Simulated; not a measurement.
# Mo2: a spread of methods and bases

How do the results and run time of Mo2 respond when the settings are drawn wide?

Method: the settings change from run to run; program: unnamed code, Gaussian basis.

**Experimental background.**

The molybdenum dimer, Mo₂, is described here as the free gas-phase molecule in its ¹Σ⁺ ground state [1], with values taken from reference works. For the bond length, optical spectroscopy gives r_e = 1.929 Å [2], and supersonic-beam spectroscopy gives 1.938 ± 0.009 Å [2]. Another compilation has r_e = 1.94 Å, from gas-phase spectroscopy [1], which may be the supersonic-beam value rounded rather than a separate measurement. These values span 0.011 Å, so they confirm a very short bond but cannot separate calculations that differ by less than about a hundredth of an ångström. The harmonic stretching wavenumber from optical spectroscopy is 477.1 cm⁻¹ [2]. A calculated wavenumber depends on the isotopic masses chosen, falling by about 3%, or some 15 cm⁻¹, from ⁹²Mo₂ to ⁹⁸Mo₂.

The dissociation energy is less well fixed by these values. Mass spectrometry gives 4.2 ± 0.2 eV [2], and optical spectroscopy gives D_e = 4.1 ± 0.6 eV, an older result [2]. Another compilation lists 404 ± 20 kJ/mol (about 4.2 eV) [4], which matches the mass-spectrometric value and its uncertainty and is probably the same measurement in other units. It is an old value, and later work puts the energy higher, at about 435 kJ/mol (about 4.5 eV). That later figure lies within the wide range of the spectroscopic value but just above the range of the mass-spectrometric one, so a calculation giving somewhat stronger binding than the listed values should not be faulted for it. The first ionisation potential of the dimer is 6.95 eV [3].

Sources

[1] a printed reference work, on spectroscopic constants of transition-metal dimer molecules
[2] a printed reference work, on bond lengths and energies of transition metal dimers
[3] a printed reference work, on ionic radii, ionisation potentials and electron affinities
[4] a printed reference work, on dissociation energies of small intermetallic molecules

This is context; the session makes no direct comparison.

## (1) The relaxed structure

An earlier PBE0-D4 in a triple-zeta def2 set relaxation fixed the geometry. Mo takes a core potential in def2 sets; no spin-orbit term is included.

2 atoms, charge 0, spin multiplicity 1.

Atoms are counted from 1 here; the program's logs count them from 0.

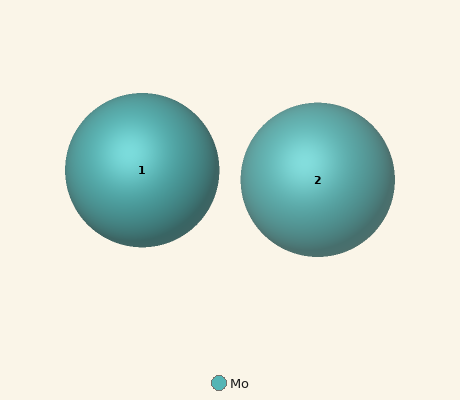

The structure; molybdenum teal; atoms are numbered from 1 in the order of the file.

Coordinates:

| atom | x (Å) | y (Å) | z (Å) |
| --- | --- | --- | --- |
| Mo1 | 0.8047 | -0.2706 | 0.4119 |
| Mo2 | -0.8047 | 0.2706 | -0.4119 |

## (2) wB97X/def2-SVPD

Contents of in.yaml:

```yaml
crystal:
  periodic: [false, false, false]
  atoms:
    - {symbol: Mo, position_ang: [0.804651, -0.270554, 0.411918]}
    - {symbol: Mo, position_ang: [-0.804651, 0.270554, -0.411918]}
basis:
  gaussian: {orbitals: def2-SVPD}
hamiltonian: {xc: {name: wB97X}}
output: {forces: true}
```

Launch:

```
> dft run in.yaml --threads 2 --pin off --events-out ev --progress --plain --max-ram 32768MiB --backend cpu
```

Standard output:

```text
Functional definition: wB97X
  name "wB97X"
  cite "Chai & Head-Gordon, J. Chem. Phys. 128, 084106 (2008) doi:10.1063/1.2834918"
  cite "Becke, J. Chem. Phys. 107, 8554 (1997) doi:10.1063/1.475007"
  parameter omega = 0.3/bohr
  parameter cx = 0.157706
  parameter cx1 = 0.726479
  parameter cx2 = 1.04760
  parameter cx3 = -5.70635
  parameter cx4 = 13.2794
  parameter css1 = -4.33879
  parameter css2 = 18.2308
  parameter css3 = -31.7430
  parameter css4 = 17.2901
  parameter cos1 = 2.37031
  parameter cos2 = -11.3995
  parameter cos3 = 6.58405
  parameter cos4 = -3.78132
  # The coefficients of nought are those of the uniform gas.
  exchange = spin_sum(e_x_unif_sr(omega)*poly(b97_u_x, 1 - cx, cx1, cx2, cx3, cx4)) + cx*exact_x_sr(omega)
      + exact_x_lr(omega)
  correlation = spin_sum(e_c_pw_same_spin*poly(b97_u_same, 1, css1, css2, css3, css4))
      + integral(e_c_pw_opposite_spin*poly(b97_u_opposite, 1, cos1, cos2, cos3, cos4))
654 factors; integrals over basis functions are off by at most 9.9e-4 eV
159 factors; integrals over basis functions are off by at most 4.1e-5 eV
mean field evaluation 1: about -3700.5897 eV, gradient 4.6e1 eV
mean field evaluation 2: about -3701.4472 eV, gradient 4.6e1 eV
mean field evaluation 4: about -3705.4188 eV, gradient 4.8e-1 eV
mean field evaluation 8: about -3705.4467 eV, gradient 2.6e-2 eV
mean field evaluation 16: about -3704.4037 eV, gradient 5.1e0 eV
mean field -3705.44668355 eV, -136.1726539786 hartree, gradient 2.9e-5 eV, S^2 0.000000; 1 other end points of the search recorded, 0 dependent functions left out
the calculation of the forces begins
reference -3705.44665917 eV, -136.1726530824 hartree; 14, 14 occupied and 54, 54 virtual orbitals, 654 factors
Total energy: -3705.44665917 eV, -136.1726530824 hartree
Atom 0 at     0.804651    -0.270554     0.411918 Å, force    -1.377407     0.463136    -0.705124 eV/Å
Atom 1 at    -0.804651     0.270554    -0.411918 Å, force     1.377407    -0.463136     0.705124 eV/Å
Dipole moment:     0.000000     0.000000    -0.000000 e Å
```

Run time: 4.1 s. Hardware: 2 threads of AMD EPYC 7R13, shared host.

Largest force 1.615 eV/Å, dipole 0.00 D.

## (3) CCSD(T)/def2-mTZVP

Options: atoms shaken by 0.03 Å, the search for lower states set to light.

Contents of in.yaml:

```yaml
crystal:
  periodic: [false, false, false]
  atoms:
    - {symbol: Mo, position_ang: [0.767027, -0.253879, 0.438291]}
    - {symbol: Mo, position_ang: [-0.813327, 0.299192, -0.414761]}
basis:
  gaussian: {orbitals: def2-mTZVP}
hamiltonian: {xc: {name: HF}}
correlation: {method: ccsd_t}
scf: {lower_state_search: light}
```

Launched as before.

Standard output:

```text
Functional definition: HF
  name "HF"
  cite "Fock, Z. Phys. 61, 126 (1930) doi:10.1007/BF01340294"
  parent pbe
  exchange = exact_x
  correlation = 0
760 factors; integrals over basis functions are off by at most 1.3e-4 eV
mean field evaluation 1: about -3664.3784 eV, gradient 2.8e1 eV
mean field evaluation 2: about -3664.4081 eV, gradient 2.8e1 eV
mean field evaluation 4: about -3666.3344 eV, gradient 1.1e0 eV
mean field evaluation 8: about -3666.3471 eV, gradient 2.6e-3 eV
mean field evaluation 16: about -3666.3471 eV, gradient 1.3e-4 eV
mean field evaluation 32: about -3667.5730 eV, gradient 2.4e0 eV
mean field evaluation 64: about -3664.3784 eV, gradient 2.8e1 eV
mean field evaluation 96: about -3666.3410 eV, gradient 1.4e0 eV
mean field evaluation 128: about -3666.1165 eV, gradient 1.0e0 eV
mean field evaluation 160: about -3648.3768 eV, gradient 1.6e1 eV
mean field evaluation 192: about -3662.1134 eV, gradient 1.0e-2 eV
mean field evaluation 224: about -3660.9825 eV, gradient 1.5e-2 eV
mean field evaluation 256: about -3663.5983 eV, gradient 4.6e-1 eV
mean field evaluation 288: about -3662.1134 eV, gradient 1.1e-3 eV
mean field evaluation 320: about -3662.1089 eV, gradient 5.4e-1 eV
mean field -3667.63338025 eV, -134.7830407129 hartree, gradient 1.4e-6 eV, S^2 0.000000; 12 other end points of the search recorded, 0 dependent functions left out; unrestricted orbitals would lower it
mean field evaluation 352: about -3668.9136 eV, gradient 4.4e-1 eV
mean field evaluation 384: about -3664.4081 eV, gradient 2.0e1 eV
mean field evaluation 416: about -3668.9239 eV, gradient 2.5e-3 eV
mean field evaluation 448: about -3670.9067 eV, gradient 7.9e0 eV
mean field evaluation 480: about -3664.5425 eV, gradient 4.1e-1 eV
mean field evaluation 512: about -3660.1911 eV, gradient 3.6e0 eV
mean field evaluation 544: about -3665.6891 eV, gradient 1.3e1 eV
mean field evaluation 576: about -3666.0949 eV, gradient 1.2e0 eV
determinant -3667.63338025 eV, -134.7830407129 hartree, with singles and doubles -3685.50551944 eV, -135.4398297139 hartree
determinant -3666.34713650 eV, -134.7357721270 hartree, with singles and doubles -3684.75137384 eV, -135.4121153743 hartree
determinant -3666.12711309 eV, -134.7276864157 hartree, with singles and doubles -3680.64927849 eV, -135.2613661510 hartree
determinant -3661.13305429 eV, -134.5441581400 hartree, with singles and doubles -3677.76419977 eV, -135.1553414635 hartree
determinant -3667.63338025 eV, -134.7830407129 hartree, with singles and doubles -3685.68341744 eV, -135.4463673451 hartree
determinant -3666.34713650 eV, -134.7357721270 hartree, with singles and doubles -3685.03098674 eV, -135.4223909590 hartree
unrestricted determinant -3671.79192951 eV, -134.9358645796 hartree, S^2 3.6708
reference -3666.34713650 eV, -134.7357721270 hartree; 14, 14 occupied and 52, 52 virtual orbitals, 760 factors
second order -29.96519588 eV of doubles, -0.00000000 eV of singles
cycle   1  -11.70070385 eV  change     1.7e1 eV  update   7.4e-1
cycle   2  -19.52078138 eV  change    -7.8e0 eV  update   6.1e-1
cycle   3  -18.39563968 eV  change     1.1e0 eV  update   1.2e-1
cycle   4  -18.26681840 eV  change    1.3e-1 eV  update   3.1e-2
cycle   5  -18.40423824 eV  change   -1.4e-1 eV  update   3.3e-2
cycle   6  -18.64839633 eV  change   -2.4e-1 eV  update   2.6e-2
cycle   7  -18.68550664 eV  change   -3.7e-2 eV  update   4.8e-3
cycle   8  -18.67959795 eV  change    5.9e-3 eV  update   1.6e-3
cycle   9  -18.68430520 eV  change   -4.7e-3 eV  update   6.1e-4
cycle  10  -18.68451630 eV  change   -2.1e-4 eV  update   1.9e-4
cycle  11  -18.68366890 eV  change    8.5e-4 eV  update   9.5e-5
cycle  12  -18.68385781 eV  change   -1.9e-4 eV  update   3.3e-5
cycle  13  -18.68385430 eV  change    3.5e-6 eV  update   9.0e-6
perturbative correction -1.52438570 eV, -0.0560201411 hartree
WARN: the results are in doubt because among natural orbitals full CI differs from the method by -0.324 eV
Total energy: -3686.55537650 eV, -135.4784112493 hartree
In doubt: among natural orbitals full CI differs from the method by -0.324 eV
```

Wall time 21 s (2 threads of AMD EPYC 7R13, shared host); peak memory 0.25 GiB.

T1 0.023. The log holds a warning on this run.

## (4) B3LYP5/def2-TZVP

Set apart from the defaults: density fitting with def2-universal-jkfit.

Contents of in.yaml:

```yaml
crystal:
  periodic: [false, false, false]
  atoms:
    - {symbol: Mo, position_ang: [0.804651, -0.270554, 0.411918]}
    - {symbol: Mo, position_ang: [-0.804651, 0.270554, -0.411918]}
basis:
  gaussian: {orbitals: def2-TZVP, fitting: {mean_field: def2-universal-jkfit}}
hamiltonian: {xc: {name: B3LYP5}}
```

Same command.

Standard output:

```text
Functional definition: B3LYP5
  name "B3LYP5"
  cite "Stephens, Devlin, Chabalowski & Frisch, J. Phys. Chem. 98, 11623 (1994) doi:10.1021/j100096a001"
  cite "Becke, Phys. Rev. A 38, 3098 (1988) doi:10.1103/PhysRevA.38.3098"
  cite "Lee, Yang & Parr, Phys. Rev. B 37, 785 (1988) doi:10.1103/PhysRevB.37.785"
  cite "Vosko, Wilk & Nusair, Can. J. Phys. 58, 1200 (1980) doi:10.1139/p80-159"
  parameter a0 = 0.2
  parameter ax = 0.72
  parameter ac = 0.81
  exchange = (1 - a0 - ax)*slater_x + ax*b88_x + a0*exact_x
  correlation = (1 - ac)*vwn5_c + ac*lyp_c
510 factors; integrals over basis functions are off by at most 1.2e0 eV
mean field evaluation 1: about -3699.6991 eV, gradient 6.1e1 eV
mean field evaluation 2: about -3665.3001 eV, gradient 1.2e2 eV
mean field evaluation 4: about -3707.3735 eV, gradient 3.5e0 eV
mean field evaluation 8: about -3707.3962 eV, gradient 2.7e-2 eV
mean field -3707.39617109 eV, -136.2442963242 hartree, gradient 8.9e-6 eV, S^2 0.000000; 0 other end points of the search recorded, 0 dependent functions left out
reference -3707.39633339 eV, -136.2443022886 hartree; 14, 14 occupied and 66, 66 virtual orbitals, 510 factors
Total energy: -3707.39633339 eV, -136.2443022886 hartree
```

It took 1.2 s on 2 threads of AMD EPYC 7R13, shared host.

## (5) PBEsol/def2-TZVPP

Set apart from the defaults: atoms shaken by 0.15 Å.

Contents of in.yaml:

```yaml
crystal:
  periodic: [false, false, false]
  atoms:
    - {symbol: Mo, position_ang: [1.036062, -0.399797, 0.220727]}
    - {symbol: Mo, position_ang: [-0.928601, 0.473777, -0.405126]}
basis:
  gaussian: {orbitals: def2-TZVPP}
hamiltonian: {xc: {name: PBEsol}}
output: {forces: true}
```

Same command.

Standard output:

```text
Functional definition: PBEsol
  name "PBEsol"
  cite "Perdew et al., Phys. Rev. Lett. 100, 136406 (2008) doi:10.1103/PhysRevLett.100.136406"
  cite "Perdew, Burke & Ernzerhof, Phys. Rev. Lett. 77, 3865 (1996) doi:10.1103/PhysRevLett.77.3865"
  parent pbesol
  exchange = pbesol_x
  correlation = pbesol_c
598 factors; their error is unknown
mean field evaluation 1: about -3696.8087 eV, gradient 5.5e1 eV
mean field evaluation 2: about -3613.1197 eV, gradient 1.6e2 eV
mean field evaluation 4: about -3703.6279 eV, gradient 1.1e1 eV
mean field evaluation 8: about -3703.8402 eV, gradient 2.1e-1 eV
mean field evaluation 16: about -3703.8332 eV, gradient 1.1e-3 eV
mean field evaluation 32: about -3701.3643 eV, gradient 4.2e0 eV
mean field -3703.83318046 eV, -136.1133588336 hartree, gradient 7.7e-6 eV, S^2 0.000000; 3 other end points of the search recorded, 0 dependent functions left out
the calculation of the forces begins
reference -3703.83321262 eV, -136.1133600156 hartree; 14, 14 occupied and 98, 98 virtual orbitals, 598 factors
Total energy: -3703.83321262 eV, -136.1133600156 hartree
Atom 0 at     1.036062    -0.399797     0.220727 Å, force    -7.467774     3.320495    -2.378896 eV/Å
Atom 1 at    -0.928601     0.473777    -0.405126 Å, force     7.467774    -3.320495     2.378896 eV/Å
Dipole moment:     0.000000    -0.000000     0.000000 e Å
```

It took 4.8 s on 2 threads of AMD EPYC 7R13, shared host.

Largest force 8.512 eV/Å, dipole 0.00 D.

## (6) revPBE/def2-SVP

Options: D3(BJ) with three-body dispersion, the search for lower states set to light.

Contents of in.yaml:

```yaml
crystal:
  periodic: [false, false, false]
  atoms:
    - {symbol: Mo, position_ang: [0.804651, -0.270554, 0.411918]}
    - {symbol: Mo, position_ang: [-0.804651, 0.270554, -0.411918]}
basis:
  gaussian: {orbitals: def2-SVP}
hamiltonian: {xc: {name: revPBE}, dispersion: d3bjatm}
scf: {lower_state_search: light}
```

Launched as before.

Standard output:

```text
Functional definition: revPBE
  name "revPBE"
  cite "Zhang & Yang, Phys. Rev. Lett. 80, 890 (1998) doi:10.1103/PhysRevLett.80.890"
  cite "Perdew, Burke & Ernzerhof, Phys. Rev. Lett. 77, 3865 (1996) doi:10.1103/PhysRevLett.77.3865"
  parameter kappa = 1.245
  parameter beta = 0.06672455060314922
  exchange = pbe_x(kappa = kappa, mu = beta*pi^2/3)
  correlation = pbe_c(beta = beta)
606 factors; their error is unknown
mean field evaluation 1: about -3702.9215 eV, gradient 6.0e1 eV
mean field evaluation 2: about -3613.8755 eV, gradient 1.6e2 eV
mean field evaluation 4: about -3711.5862 eV, gradient 7.7e0 eV
mean field evaluation 8: about -3711.7715 eV, gradient 1.3e-2 eV
mean field evaluation 16: about -3711.7597 eV, gradient 1.6e-5 eV
mean field -3711.75971798 eV, -136.4046537146 hartree, gradient 6.5e-6 eV, S^2 0.000000; 0 other end points of the search recorded, 0 dependent functions left out
reference -3711.75975443 eV, -136.4046550541 hartree; 14, 14 occupied and 48, 48 virtual orbitals, 606 factors
Total energy: -3711.88454861 eV, -136.4092411557 hartree
```

Wall time 0.75 s (2 threads of AMD EPYC 7R13, shared host).

## (7) SPW92/def2-mTZVP

Set apart from the defaults: multiplicity 3, high accuracy.

Contents of in.yaml:

```yaml
crystal:
  periodic: [false, false, false]
  atoms:
    - {symbol: Mo, position_ang: [0.804651, -0.270554, 0.411918]}
    - {symbol: Mo, position_ang: [-0.804651, 0.270554, -0.411918]}
basis:
  gaussian: {orbitals: def2-mTZVP}
magnetization: {spin_polarized: true, initial_magnetization: 2}
hamiltonian: {xc: {name: SPW92}}
accuracy: high
output: {forces: true}
```

The command is unchanged.

Standard output:

```text
Functional definition: SPW92
  name "SPW92"
  cite "Dirac, Proc. Camb. Phil. Soc. 26, 376 (1930) doi:10.1017/S0305004100016108"
  cite "Slater, Phys. Rev. 81, 385 (1951) doi:10.1103/PhysRev.81.385"
  cite "Perdew & Wang, Phys. Rev. B 45, 13244 (1992) doi:10.1103/PhysRevB.45.13244"
  exchange = slater_x
  correlation = pw_c
1378 factors; integrals over basis functions are off by at most 2.8e-9 eV
mean field evaluation 1: about -3692.5961 eV, gradient 3.8e1 eV
mean field evaluation 2: about -3606.0887 eV, gradient 1.1e2 eV
mean field evaluation 4: about -3697.7556 eV, gradient 2.0e1 eV
mean field evaluation 8: about -3699.9922 eV, gradient 5.3e0 eV
mean field evaluation 16: about -3700.7992 eV, gradient 1.0e-1 eV
mean field evaluation 32: about -3700.8073 eV, gradient 9.4e-9 eV
mean field evaluation 64: about -3700.5638 eV, gradient 1.5e-1 eV
mean field evaluation 96: about -3700.5671 eV, gradient 2.8e-2 eV
mean field evaluation 128: about -3700.3371 eV, gradient 3.2e-4 eV
mean field evaluation 160: about -3700.7971 eV, gradient 2.4e-1 eV
mean field evaluation 192: about -3694.2975 eV, gradient 1.9e1 eV
mean field evaluation 224: about -3700.8174 eV, gradient 5.0e-2 eV
mean field evaluation 256: about -3700.7999 eV, gradient 8.9e-2 eV
mean field -3700.81745868 eV, -136.0025331023 hartree, gradient 2.6e-8 eV, S^2 2.001205; 14 other end points of the search recorded, 0 dependent functions left out
the calculation of the forces begins
reference -3700.81746105 eV, -136.0025331895 hartree; 15, 13 occupied and 51, 53 virtual orbitals, 1378 factors
Total energy: -3700.81746105 eV, -136.0025331895 hartree
Atom 0 at     0.804651    -0.270554     0.411918 Å, force     8.727974    -2.934674     4.468036 eV/Å
Atom 1 at    -0.804651     0.270554    -0.411918 Å, force    -8.727974     2.934674    -4.468036 eV/Å
Dipole moment:    -0.000000     0.000000    -0.000000 e Å
```

Wall time 19 s (2 threads of AMD EPYC 7R13, shared host); peak memory 0.28 GiB.

Largest force 10.235 eV/Å, dipole 0.00 D, ⟨S²⟩ 2.001.

## (8) B3LYP/STO-3G

Set apart from the defaults: multiplicity 3, D3(BJ) dispersion.

Edit in.yaml of step 7 so:

```diff
@@ -6,6 +6,5 @@
 basis:
-  gaussian: {orbitals: def2-mTZVP}
+  gaussian: {orbitals: STO-3G}
 magnetization: {spin_polarized: true, initial_magnetization: 2}
-hamiltonian: {xc: {name: SPW92}}
-accuracy: high
+hamiltonian: {xc: {name: B3LYP}, dispersion: d3bj}
 output: {forces: true}
```

Same command.

Standard output:

```text
Functional definition: B3LYP
  name "B3LYP"
  cite "Stephens, Devlin, Chabalowski & Frisch, J. Phys. Chem. 98, 11623 (1994) doi:10.1021/j100096a001"
  cite "Becke, Phys. Rev. A 38, 3098 (1988) doi:10.1103/PhysRevA.38.3098"
  cite "Lee, Yang & Parr, Phys. Rev. B 37, 785 (1988) doi:10.1103/PhysRevB.37.785"
  cite "Vosko, Wilk & Nusair, Can. J. Phys. 58, 1200 (1980) doi:10.1139/p80-159"
  parameter a0 = 0.2
  parameter ax = 0.72
  parameter ac = 0.81
  exchange = (1 - a0 - ax)*slater_x + ax*b88_x + a0*exact_x
  correlation = (1 - ac)*vwn_rpa_c + ac*lyp_c
668 factors; integrals over basis functions are off by at most 1.4e-4 eV
mean field evaluation 1: about -214297.1110 eV, gradient 2.7e0 eV
mean field evaluation 2: about -214297.1823 eV, gradient 8.8e-1 eV
mean field evaluation 4: about -214297.1482 eV, gradient 3.5e0 eV
mean field evaluation 8: about -214297.1932 eV, gradient 2.1e-3 eV
mean field evaluation 16: about -214297.4276 eV, gradient 4.8e-1 eV
mean field evaluation 32: about -214297.4439 eV, gradient 2.7e-5 eV
mean field evaluation 64: about -214210.0593 eV, gradient 1.1e2 eV
mean field evaluation 96: about -214297.0999 eV, gradient 2.0e-2 eV
mean field evaluation 128: about -214297.1000 eV, gradient 4.9e-6 eV
mean field evaluation 160: about -214297.4338 eV, gradient 4.0e-1 eV
mean field evaluation 192: about -214297.4396 eV, gradient 1.2e-3 eV
mean field evaluation 224: about -214282.8386 eV, gradient 5.9e1 eV
mean field evaluation 256: about -214297.4090 eV, gradient 9.4e-1 eV
mean field evaluation 288: about -214297.3822 eV, gradient 1.2e0 eV
mean field evaluation 320: about -214297.1977 eV, gradient 5.0e-1 eV
mean field evaluation 352: about -214294.2013 eV, gradient 6.6e0 eV
mean field evaluation 384: about -214297.1247 eV, gradient 6.7e-1 eV
mean field -214297.44388699 eV, -7875.2858068225 hartree, gradient 1.6e-6 eV, S^2 2.637067; 31 other end points of the search recorded, 0 dependent functions left out
the calculation of the forces begins
reference -214297.44405067 eV, -7875.2858128376 hartree; 43, 41 occupied and 11, 13 virtual orbitals, 668 factors
Total energy: -214297.60169854 eV, -7875.2916062900 hartree
Atom 0 at     0.804651    -0.270554     0.411918 Å, force     2.999393    -1.008509     1.535453 eV/Å
Atom 1 at    -0.804651     0.270554    -0.411918 Å, force    -2.999393     1.008509    -1.535453 eV/Å
Dipole moment:    -0.043919     0.014767    -0.022483 e Å
```

It took 41 s on 2 threads of AMD EPYC 7R13, shared host; peak memory 0.26 GiB.

Largest force 3.517 eV/Å, dipole 0.25 D, ⟨S²⟩ 2.637. The spin excess of 0.64 shows a contaminated determinant.

[end of part 1 of 2]
